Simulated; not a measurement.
# Sn: a test of stability by relaxation and further scans, part 3 of 3

This session takes Sn and sets out to break the symmetry and see whether a relaxation comes back and disturb the structure and relax it again.

DFT PBE, scalar-relativistic, plane waves, PAW. Earlier steps stand in the parts before.

## 11. Relaxation of the disturbed structure

File input.yaml:

```yaml
crystal:
  lattice:
    - [-0.136069543, 3.6879061621, 3.2506763293]
    - [3.2773463642, 0.0626962935, 3.0519104929]
    - [3.2139517972, 3.4257457587, 0.1260908605]
  atoms:
    - { symbol: Sn, position: [0.4834765857, 0.5083814468, 0.499611721] }
    - { symbol: Sn, position: [0.7665234143, 0.7416185532, 0.750388279] }
basis:
  ecutwfc: 420
kpoints:
  mp_grid: { grid: [10, 10, 10] }
hamiltonian:
  xc: pbe
scf:
  occupations: { method: gaussian, width: 0.15 }
output:
  forces: true
  stress: true
  eigenvalues: true
relax:
  adjacent_minimum: "off"
  f_tol: 0.01
  max_steps: 80
  cell: { stress_tol: 0.1 }
```

Command:

```
$ dft run input.yaml --threads 1 --pin off --max-ram 2560MiB --backend cpu --events-out ev --progress --plain --runs-dir out
```

Standard output:

```text
Warning: RAYON_NUM_THREADS=1 ignored (pool sized by the plan → 1); use --threads N
Engine: dft, aarch64-unknown-linux-gnu
Pseudopotentials: kind: paw
Pseudopotential: Sn, paw, valence charge 14, recommended cutoff 420 eV (normal), Sn.paw
Functional definition: PBE
  parameter kappa = 0.804
  parameter beta = 0.06672455060314922
  exchange = pbe_x(kappa = kappa, mu = beta*pi^2/3)
  correlation = pbe_c(beta = beta)
Crystal: 2 atoms, lattice volume = 71.913 Å³
Basis set: ecut = 420 eV, 1413 PW (Γ), exchange–correlation on 72×60×64 points (8 copies of the dense FFT grid, shifted against one another)
Bands: 18, of which v1, the nominal top of the filled ones, is band 14 counted from 1 (13 counted from 0)
Symmetry: 2 space group operations
Space group: P-1 (ITA 2), of the structure as read, at distance tolerance 4.2e-5 Å
k-points: 504 of 1000
Non-local potential: Sn, projectors of the file, l = 0: 2, l = 1: 2, l = 2: 2, l = 3: 2
PAW form: soft (Blöchl's): semilocal exchange-correlation on the pseudo side does not see the compensation charge
PAW one-centre angular grid: Sn, 590 points (default); XC on 64 Gauss nodes
Initial density: superposition of atomic densities (neutral atoms: chi_scale 0, normalization atom), corrected by the library's trained network
Initial wavefunctions: pseudopotential atomic-orbital guess
Functional: x = pbe(κ = 0.804, μ = 0.2195149727645171), c = pbe(β = 0.06672455060314922)
SCF iter   1: F=—  HF=-12048.243844 eV  |F-HF|=—  |Δ(HF+E_count)|=         —  Δρ=1.21e-3  dr2=1.72e-3  ethr=1.77e-3  ⟨swp⟩=5.6  Hψ=45952  notcnv=0
preconditioner: auto → Kerker (q_TF=auto, 2.331 Å⁻¹)  [metal: Δε(μ)=0.038 eV  Ē_g=19.918 eV  σ=0.150 eV  W_gap=0.14  n_scr=14 (ndim 8)  ℏωp=23.2 eV  f_vac=0.089  D(μ)=0.28/eV (n_scr^D=0)]
SCF iter   2: F=—  HF=-12048.242531 eV  |F-HF|=—  |Δ(HF+E_count)|=   1.31e-3  Δρ=8.13e-4  dr2=8.72e-4  ethr=6.15e-6  ⟨swp⟩=2.0  Hψ=18989  notcnv=0
SCF iter   3: F=—  HF=-12048.242512 eV  |F-HF|=—  |Δ(HF+E_count)|=   1.95e-5  Δρ=4.15e-4  dr2=1.42e-4  ethr=3.11e-6  ⟨swp⟩=2.0  Hψ=16135  notcnv=0
SCF iter   4: F=—  HF=-12048.242504 eV  |F-HF|=—  |Δ(HF+E_count)|=   7.80e-6  Δρ=2.27e-4  dr2=3.08e-5  ethr=5.08e-7  ⟨swp⟩=3.0  Hψ=16179  notcnv=0
SCF iter   5: F=—  HF=-12048.242500 eV  |F-HF|=—  |Δ(HF+E_count)|=   3.55e-6  Δρ=4.80e-5  dr2=3.00e-6  ethr=1.10e-7  ⟨swp⟩=2.0  Hψ=16132  notcnv=0
SCF iter   6: F=—  HF=-12048.242503 eV  |F-HF|=—  |Δ(HF+E_count)|=   2.93e-6  Δρ=3.64e-5  dr2=7.38e-7  ethr=1.07e-8  ⟨swp⟩=2.0  Hψ=16144  notcnv=0
SCF iter   7: F=-12048.242503 eV  HF=-12048.242503 eV  |F-HF|=1.06e-8  |Δ(HF+E_count)|=   1.03e-7  Δρ=7.24e-6  dr2=4.97e-8  ethr=3.57e-10  ⟨swp⟩=3.9  Hψ=39420  notcnv=0
SCF 1 converged in 7 iterations: F = -12048.242503 eV  dr2 = 4.97e-8
relax step   1: F+E_penalty+E_count = -12048.24250301 eV  Δ(F+E_penalty+E_count) = +0.000e0 eV  max|allowed force component| = 7.538e-1 eV/Å  Δτ_max = 0.0000 Å  P = +1.205 GPa  Ω = 71.913 Å³  (7 SCF iters, dr2 threshold 1.00e-7 eV, accepted)
Crystal: 2 atoms, lattice volume = 73.558 Å³
Basis set: ecut = 420 eV, 1437 PW (Γ), exchange–correlation on 72×60×64 points (8 copies of the dense FFT grid, shifted against one another)
Initial density: handed on by an earlier stage of this run
Initial wavefunctions: those handed on with the density
iter 1 solved again at ethr=4.37e-5 eV; its pass at ethr=3.10e-3 eV (dr2=1.22e-2 eV) is discarded
SCF iter   1: F=—  HF=-12048.356657 eV  |F-HF|=—  |Δ(HF+E_count)|=         —  Δρ=5.55e-3  dr2=1.23e-2  ethr=4.37e-5  ⟨swp⟩=1.4  Hψ=64683  notcnv=0
preconditioner: auto → Kerker (q_TF=auto, 2.323 Å⁻¹)  [metal: Δε(μ)=0.009 eV  Ē_g=19.891 eV  σ=0.150 eV  W_gap=0.03  n_scr=14 (ndim 8)  ℏωp=22.9 eV  f_vac=0.105  D(μ)=0.22/eV (n_scr^D=0)]
SCF iter   2: F=—  HF=-12048.355218 eV  |F-HF|=—  |Δ(HF+E_count)|=   1.44e-3  Δρ=3.15e-3  dr2=4.96e-3  ethr=4.37e-5  ⟨swp⟩=1.0  Hψ=9072  notcnv=0
SCF iter   3: F=—  HF=-12048.354900 eV  |F-HF|=—  |Δ(HF+E_count)|=   3.18e-4  Δρ=4.69e-4  dr2=2.47e-4  ethr=1.77e-5  ⟨swp⟩=1.8  Hψ=10171  notcnv=0
SCF iter   4: F=—  HF=-12048.354949 eV  |F-HF|=—  |Δ(HF+E_count)|=   4.92e-5  Δρ=1.81e-4  dr2=3.45e-5  ethr=8.82e-7  ⟨swp⟩=2.2  Hψ=11910  notcnv=0
SCF iter   5: F=—  HF=-12048.354972 eV  |F-HF|=—  |Δ(HF+E_count)|=   2.23e-5  Δρ=5.75e-5  dr2=5.44e-6  ethr=1.23e-7  ⟨swp⟩=2.0  Hψ=11173  notcnv=0
SCF iter   6: F=—  HF=-12048.354976 eV  |F-HF|=—  |Δ(HF+E_count)|=   4.03e-6  Δρ=1.75e-5  dr2=3.95e-7  ethr=1.94e-8  ⟨swp⟩=2.0  Hψ=11096  notcnv=0
SCF iter   7: F=-12048.354976 eV  HF=-12048.354976 eV  |F-HF|=4.99e-8  |Δ(HF+E_count)|=   5.70e-7  Δρ=5.70e-6  dr2=4.05e-8  ethr=7.14e-10  ⟨swp⟩=6.2  Hψ=39992  notcnv=0
SCF 2 converged in 7 iterations: F = -12048.354976 eV  dr2 = 4.05e-8
relax step   2: F+E_penalty+E_count = -12048.35497635 eV  Δ(F+E_penalty+E_count) = -1.125e-1 eV  max|allowed force component| = 6.196e-1 eV/Å  Δτ_max = 0.1072 Å  P = +0.185 GPa  Ω = 73.558 Å³  energy of the carried Pulay correction = -2.453e-4 eV  (7 SCF iters, dr2 threshold 2.00e-7 eV, accepted)
Crystal: 2 atoms, lattice volume = 72.761 Å³
Basis set: ecut = 420 eV, 1419 PW (Γ), exchange–correlation on 72×60×64 points (8 copies of the dense FFT grid, shifted against one another)
iter 1 solved again at ethr=2.05e-5 eV; its pass at ethr=3.10e-3 eV (dr2=5.74e-3 eV) is discarded
SCF iter   1: F=—  HF=-12048.423039 eV  |F-HF|=—  |Δ(HF+E_count)|=         —  Δρ=3.57e-3  dr2=5.61e-3  ethr=2.05e-5  ⟨swp⟩=2.6  Hψ=63148  notcnv=0
preconditioner: auto → Kerker (q_TF=auto, 2.327 Å⁻¹)  [metal: Δε(μ)=0.118 eV  Ē_g=19.936 eV  σ=0.150 eV  W_gap=0.40  n_scr=14 (ndim 8)  ℏωp=23.0 eV  f_vac=0.101  D(μ)=0.28/eV (n_scr^D=0)]
SCF iter   2: F=—  HF=-12048.422632 eV  |F-HF|=—  |Δ(HF+E_count)|=   4.07e-4  Δρ=2.09e-3  dr2=2.49e-3  ethr=2.00e-5  ⟨swp⟩=1.0  Hψ=9072  notcnv=0
SCF iter   3: F=—  HF=-12048.422525 eV  |F-HF|=—  |Δ(HF+E_count)|=   1.06e-4  Δρ=2.94e-4  dr2=1.23e-4  ethr=8.88e-6  ⟨swp⟩=2.0  Hψ=10108  notcnv=0
SCF iter   4: F=—  HF=-12048.422551 eV  |F-HF|=—  |Δ(HF+E_count)|=   2.58e-5  Δρ=1.52e-4  dr2=2.99e-5  ethr=4.39e-7  ⟨swp⟩=2.3  Hψ=12925  notcnv=0
SCF iter   5: F=—  HF=-12048.422570 eV  |F-HF|=—  |Δ(HF+E_count)|=   1.89e-5  Δρ=5.25e-5  dr2=4.45e-6  ethr=1.07e-7  ⟨swp⟩=2.0  Hψ=11095  notcnv=0
SCF iter   6: F=—  HF=-12048.422575 eV  |F-HF|=—  |Δ(HF+E_count)|=   4.91e-6  Δρ=1.65e-5  dr2=2.67e-7  ethr=1.59e-8  ⟨swp⟩=2.1  Hψ=11741  notcnv=0
SCF iter   7: F=-12048.422575 eV  HF=-12048.422575 eV  |F-HF|=2.96e-8  |Δ(HF+E_count)|=   5.64e-7  Δρ=5.48e-6  dr2=2.73e-8  ethr=7.14e-10  ⟨swp⟩=6.3  Hψ=39943  notcnv=0
SCF 3 converged in 7 iterations: F = -12048.422575 eV  dr2 = 2.73e-8
relax step   3: F+E_penalty+E_count = -12048.42257538 eV  Δ(F+E_penalty+E_count) = -6.760e-2 eV  max|allowed force component| = 5.134e-3 eV/Å  Δτ_max = 0.0639 Å  P = +0.491 GPa  Ω = 72.761 Å³  energy of the carried Pulay correction = -1.273e-4 eV  (7 SCF iters, dr2 threshold 2.00e-7 eV, accepted)
Crystal: 2 atoms, lattice volume = 73.684 Å³
Basis set: ecut = 420 eV, 1459 PW (Γ), exchange–correlation on 72×60×64 points (8 copies of the dense FFT grid, shifted against one another)
iter 1 solved again at ethr=5.19e-7 eV; its pass at ethr=3.10e-3 eV (dr2=1.45e-4 eV) is discarded
SCF iter   1: F=—  HF=-12048.423959 eV  |F-HF|=—  |Δ(HF+E_count)|=         —  Δρ=3.71e-4  dr2=1.09e-4  ethr=5.19e-7  ⟨swp⟩=4.0  Hψ=61628  notcnv=0
preconditioner: auto → none  [insulator: Δε(μ)=0.163 eV  Ē_g=19.890 eV  σ=0.150 eV  W_gap=0.53  n_scr=14 (ndim 8)  ℏωp=22.9 eV  f_vac=0.111  D(μ)=0.29/eV (n_scr^D=0)  ε∞_Penn≈2.3]
SCF iter   2: F=—  HF=-12048.423971 eV  |F-HF|=—  |Δ(HF+E_count)|=   1.28e-5  Δρ=1.86e-4  dr2=2.46e-5  ethr=3.90e-7  ⟨swp⟩=1.0  Hψ=9079  notcnv=0
SCF iter   3: F=-12048.423981 eV  HF=-12048.423981 eV  |F-HF|=8.56e-8  |Δ(HF+E_count)|=   9.20e-6  Δρ=1.36e-5  dr2=8.54e-8  ethr=7.14e-10  ⟨swp⟩=5.8  Hψ=48944  notcnv=0
SCF 4 converged in 3 iterations: F = -12048.423981 eV  dr2 = 8.54e-8
relax step   4: F+E_penalty+E_count = -12048.42398061 eV  Δ(F+E_penalty+E_count) = -1.405e-3 eV  max|allowed force component| = 4.987e-4 eV/Å  Δτ_max = 0.0007 Å  P = +0.026 GPa  Ω = 73.684 Å³  energy of the carried Pulay correction = -2.640e-4 eV  (3 SCF iters, dr2 threshold 2.00e-7 eV, accepted)
Basis set: ecut = 420 eV, 1459 PW (Γ), exchange–correlation on 64×64×64 points (8 copies of the dense FFT grid, shifted against one another)
Initial wavefunctions: pseudopotential atomic-orbital guess (no wavefunctions were taken with the density)
iter 1 solved again at ethr=3.20e-7 eV; its pass at ethr=3.10e-3 eV (dr2=8.97e-5 eV) is discarded
SCF iter   1: F=—  HF=-12048.424558 eV  |F-HF|=—  |Δ(HF+E_count)|=         —  Δρ=7.35e-5  dr2=6.28e-7  ethr=3.20e-7  ⟨swp⟩=2.7  Hψ=67276  notcnv=0
SCF iter   2: F=—  HF=-12048.424560 eV  |F-HF|=—  |Δ(HF+E_count)|=   1.32e-6  Δρ=3.64e-5  dr2=1.48e-7  ethr=2.24e-9  ⟨swp⟩=2.2  Hψ=16115  notcnv=0
SCF iter   3: F=—  HF=-12048.424561 eV  |F-HF|=—  |Δ(HF+E_count)|=   9.64e-7  Δρ=5.33e-6  dr2=8.88e-9  ethr=5.30e-10  ⟨swp⟩=3.0  Hψ=16232  notcnv=0
SCF iter   4: F=—  HF=-12048.424561 eV  |F-HF|=—  |Δ(HF+E_count)|=   1.62e-8  Δρ=7.42e-7  dr2=2.69e-10  ethr=3.17e-11  ⟨swp⟩=2.0  Hψ=16141  notcnv=0
SCF iter   5: F=-12048.424561 eV  HF=-12048.424561 eV  |F-HF|=3.64e-12  |Δ(HF+E_count)|=  7.17e-10  Δρ=2.22e-7  dr2=3.86e-11  ethr=1.00e-12  ⟨swp⟩=6.1  Hψ=38170  notcnv=0
SCF 5 converged in 5 iterations: F = -12048.424561 eV  dr2 = 3.86e-11
relax step   5: F+E_penalty+E_count = -12048.42456075 eV  Δ(F+E_penalty+E_count) = -5.801e-4 eV  max|allowed force component| = 3.777e-4 eV/Å  Δτ_max = 0.0000 Å  P = +0.026 GPa  Ω = 73.684 Å³  stress off target by 4.47e-2 GPa  SCF on the basis re-selected at this cell (its energy is not comparable with the rows above)  (5 SCF iters)
basis re-selected at this cell: Δ(F+E_penalty+E_count) = -5.801e-4 eV, ΔP = -0.001 GPa vs the last step (what re-selecting the basis moved, of the pressure what is left beyond the Pulay correction that the steps carried, after the strain that the cell walked since its last selection, with what the two solves' SCF thresholds leave and, on support functions, any second-order correction that the steps lacked; it is no measure of the basis error at this ecutwfc). The dense FFT grid was sized anew with the basis: this SCF ran on 32×32×32 points, the steps before it on 36×30×32, so part of this shift can come from that change (see relax.cell in the input reference). This SCF's stress stands 4.47e-2 GPa from its target on what of the cell is left free (relax.cell.stress_tol is 1.00e-1 GPa) and its largest allowed force component is 3.78e-4 eV/Å (relax.f_tol is 1.00e-2 eV/Å): within both
SCF converged after 5 iterations
Free energy (F): -12048.424561 eV
Harris-Foulkes:  -12048.424561 eV  (|F-HF|=3.64e-12)
Internal energy: -12048.421261 eV  (E = F + TS)
E sigma→0 (E₀):  -12048.422911 eV
Entropy (-TS):   -0.003299 eV (-1.650 meV/atom)
Fermi energy:    6.869948 eV
--- Per-component energies (eV) ---
  E_band       = -270.161737
  E_kinetic    = 373.003708
  E_local      = -2394.070363  (includes V_loc(G=0)·N_el)
  E_nonlocal   = -64.176284
  E_hartree    = 1360.036281
  E_xc         = -763.497630
  E_vxc        = -190.168761  (∫ρ·V_xc dr)
  E_paw        = -8275.202935  (= ΣΔE_a)
  E_vpaw       = -714.822463  (= ΣTr[D̂ρ^β])
  E_aug_tail   = -0.000001  (compensation charges beyond the density's cutoff)
  E_ewald      = -2284.514038
  E_smearing   = -0.003299  (= −TS)
  E_closure    = -0.000000  (closes the sum)
  Σ components = -12048.424561   (vs F -12048.424561, Δ=0.00e0)
--- Forces (eV/Å), atoms counted from 1 ---
  atom   1  Sn    -0.00035606    -0.00037767     0.00017802
  atom   2  Sn     0.00035606     0.00037767    -0.00017802
  max |Σ_I F_I| component: 0.00e0 eV/Å
--- Stress (GPa, compression-positive) ---
        0.013573       0.001191       0.001119
        0.001191       0.019836      -0.004926
        0.001119      -0.004926       0.043746
  P = ⅓ Tr σ = 0.0257 GPa (0.257 kbar)
--- Band table (eV; the first three rows and the last of 504) ---
  k-point 0: bands = ["-14.6465", "-14.6462", "-14.6461", "-14.5966", "-14.5966", "-14.3438", "-14.3437", "-14.3432", "-14.3423", "-14.3420", "-3.2149", "5.7592", "6.9892", "6.9906", "6.9966", "9.0509", "9.0546", "9.0555"]
  k-point 1: bands = ["-14.6524", "-14.6522", "-14.6443", "-14.5883", "-14.5883", "-14.3603", "-14.3602", "-14.3460", "-14.3270", "-14.3269", "-3.1254", "4.9034", "6.8169", "6.8208", "7.2932", "9.2785", "9.2812", "9.4109"]
  k-point 2: bands = ["-14.6627", "-14.6625", "-14.6387", "-14.5724", "-14.5724", "-14.3765", "-14.3763", "-14.3528", "-14.3145", "-14.3143", "-2.8632", "3.5716", "6.4770", "6.4816", "7.2274", "9.7129", "9.7143", "10.4656"]
  k-point 503: bands = ["-14.6763", "-14.6759", "-14.6232", "-14.5474", "-14.5473", "-14.3972", "-14.3969", "-14.3713", "-14.2999", "-14.2994", "-1.7394", "0.8723", "5.8954", "5.9032", "6.7642", "10.1012", "10.1048", "12.5949"]
--- Relaxed structure (4 steps of the walk, 4 accepted, 1 SCFs on fresh bases) ---
  F+E_penalty+E_count = -12048.42456075 eV   max|allowed force component| = 3.777e-4 eV/Å   (the final SCF, on the basis selected at the relaxed cell)
  cell:  # Å, volume = 73.6842 Å³
    - [-0.0001614076497670064, 3.328674889589836, 3.325652696156145]
    - [3.32893760715462, 0.00036677605906609845, 3.325269647418324]
    - [3.3288288473416836, 3.328088945784672, 0.0003943879848183063]
  atoms:
    - { symbol: Sn, position: [0.4999676642938083, 0.5000148520107279, 0.5000403268897567] }
    - { symbol: Sn, position: [0.7500323357061914, 0.7499851479892724, 0.7499596731102434] }
```

Run time: 3.1 min. Hardware: 1 thread of Arm Neoverse V2, shared host; peak memory 0.78 GiB.

The steps of the relaxation:

```csv
step,E - E(step 1) (eV/cell),largest force component (eV/Å),pressure (GPa),volume (Å³)
1,0.0000,0.7538,1.21,71.91
2,-0.1125,0.6196,0.19,73.56
3,-0.1801,0.0051,0.49,72.76
4,-0.1815,0.0005,0.03,73.68
5,-0.1821,0.0004,0.03,73.68
```

Step 1 is the start. Step 5 repeats the geometry before it on a plane-wave basis chosen anew for that cell, so its energy need not be comparable with the rows above.

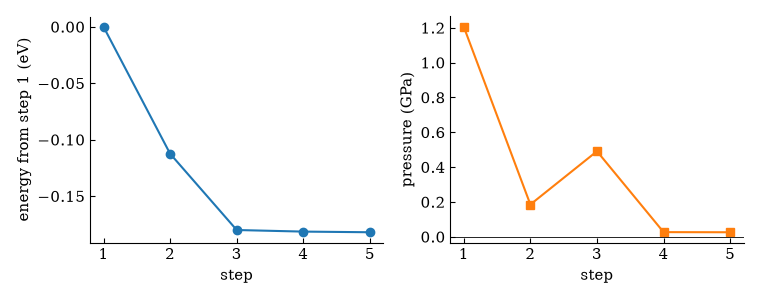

Energy and pressure along the relaxation.

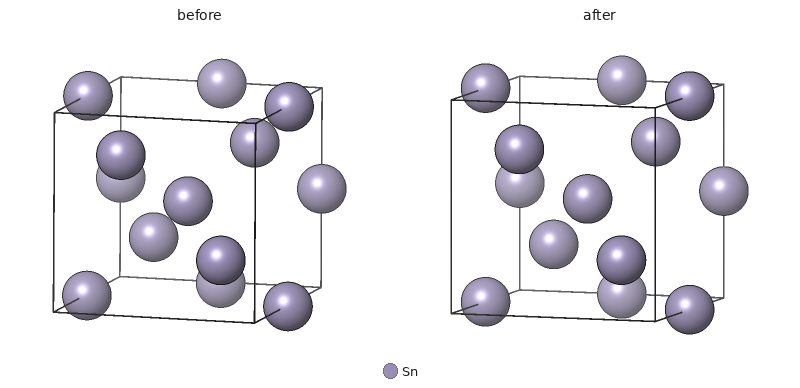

Before and after, at one scale.

|  | before | after | change |
| --- | --- | --- | --- |
| a (Å) | 4.918 | 4.705 | -4.3 % |
| b (Å) | 4.479 | 4.705 | +5.1 % |
| c (Å) | 4.699 | 4.707 | +0.2 % |
| α (°) | 58.06 | 59.97 | +3.3 % |
| β (°) | 56.94 | 59.99 | +5.3 % |
| γ (°) | 63.85 | 60.03 | -6.0 % |
| volume (Å³/atom) | 35.96 | 36.84 | +2.5 % |
| shortest distance (Å) | 2.733 | 2.882 | +5.4 % |
| space group (0.01 Å) | P-1 | I4_1/amd | changed |

## 12. Results

This closing draws on all 3 parts. Changes of volume or cell count from the first structure of part 1.

| quantity | value |
| --- | --- |
| cost of the disturbance (symmetry broken, then relaxed, step 6) | 160.5 meV/atom |
| end of the relaxation, from the reference (symmetry broken, then relaxed, step 6) | +0.0 meV/atom |
| final space group (symmetry broken, then relaxed, step 6) | Fd-3m (tolerance 0.05 Å; reference Fd-3m) |
| volume change (symmetry broken, then relaxed, step 6) | +0.02 % |
| cost of the disturbance (symmetry broken, then relaxed, step 9) | 91.0 meV/atom |
| end of the relaxation, from the reference (symmetry broken, then relaxed, step 9) | +0.0 meV/atom |
| final space group (symmetry broken, then relaxed, step 9) | Fd-3m (tolerance 0.05 Å; reference Fd-3m) |
| volume change (symmetry broken, then relaxed, step 9) | -0.06 % |

What this shows: Test of stability by relaxation, step 3: this part did not finish, so it gives no result. Symmetry broken, then relaxed, step 6: it comes back to the reference (within 1.5 meV/atom), so the structure resists this disturbance. Symmetry broken, then relaxed, step 9: it comes back to the reference (within 1.5 meV/atom), so the structure resists this disturbance.
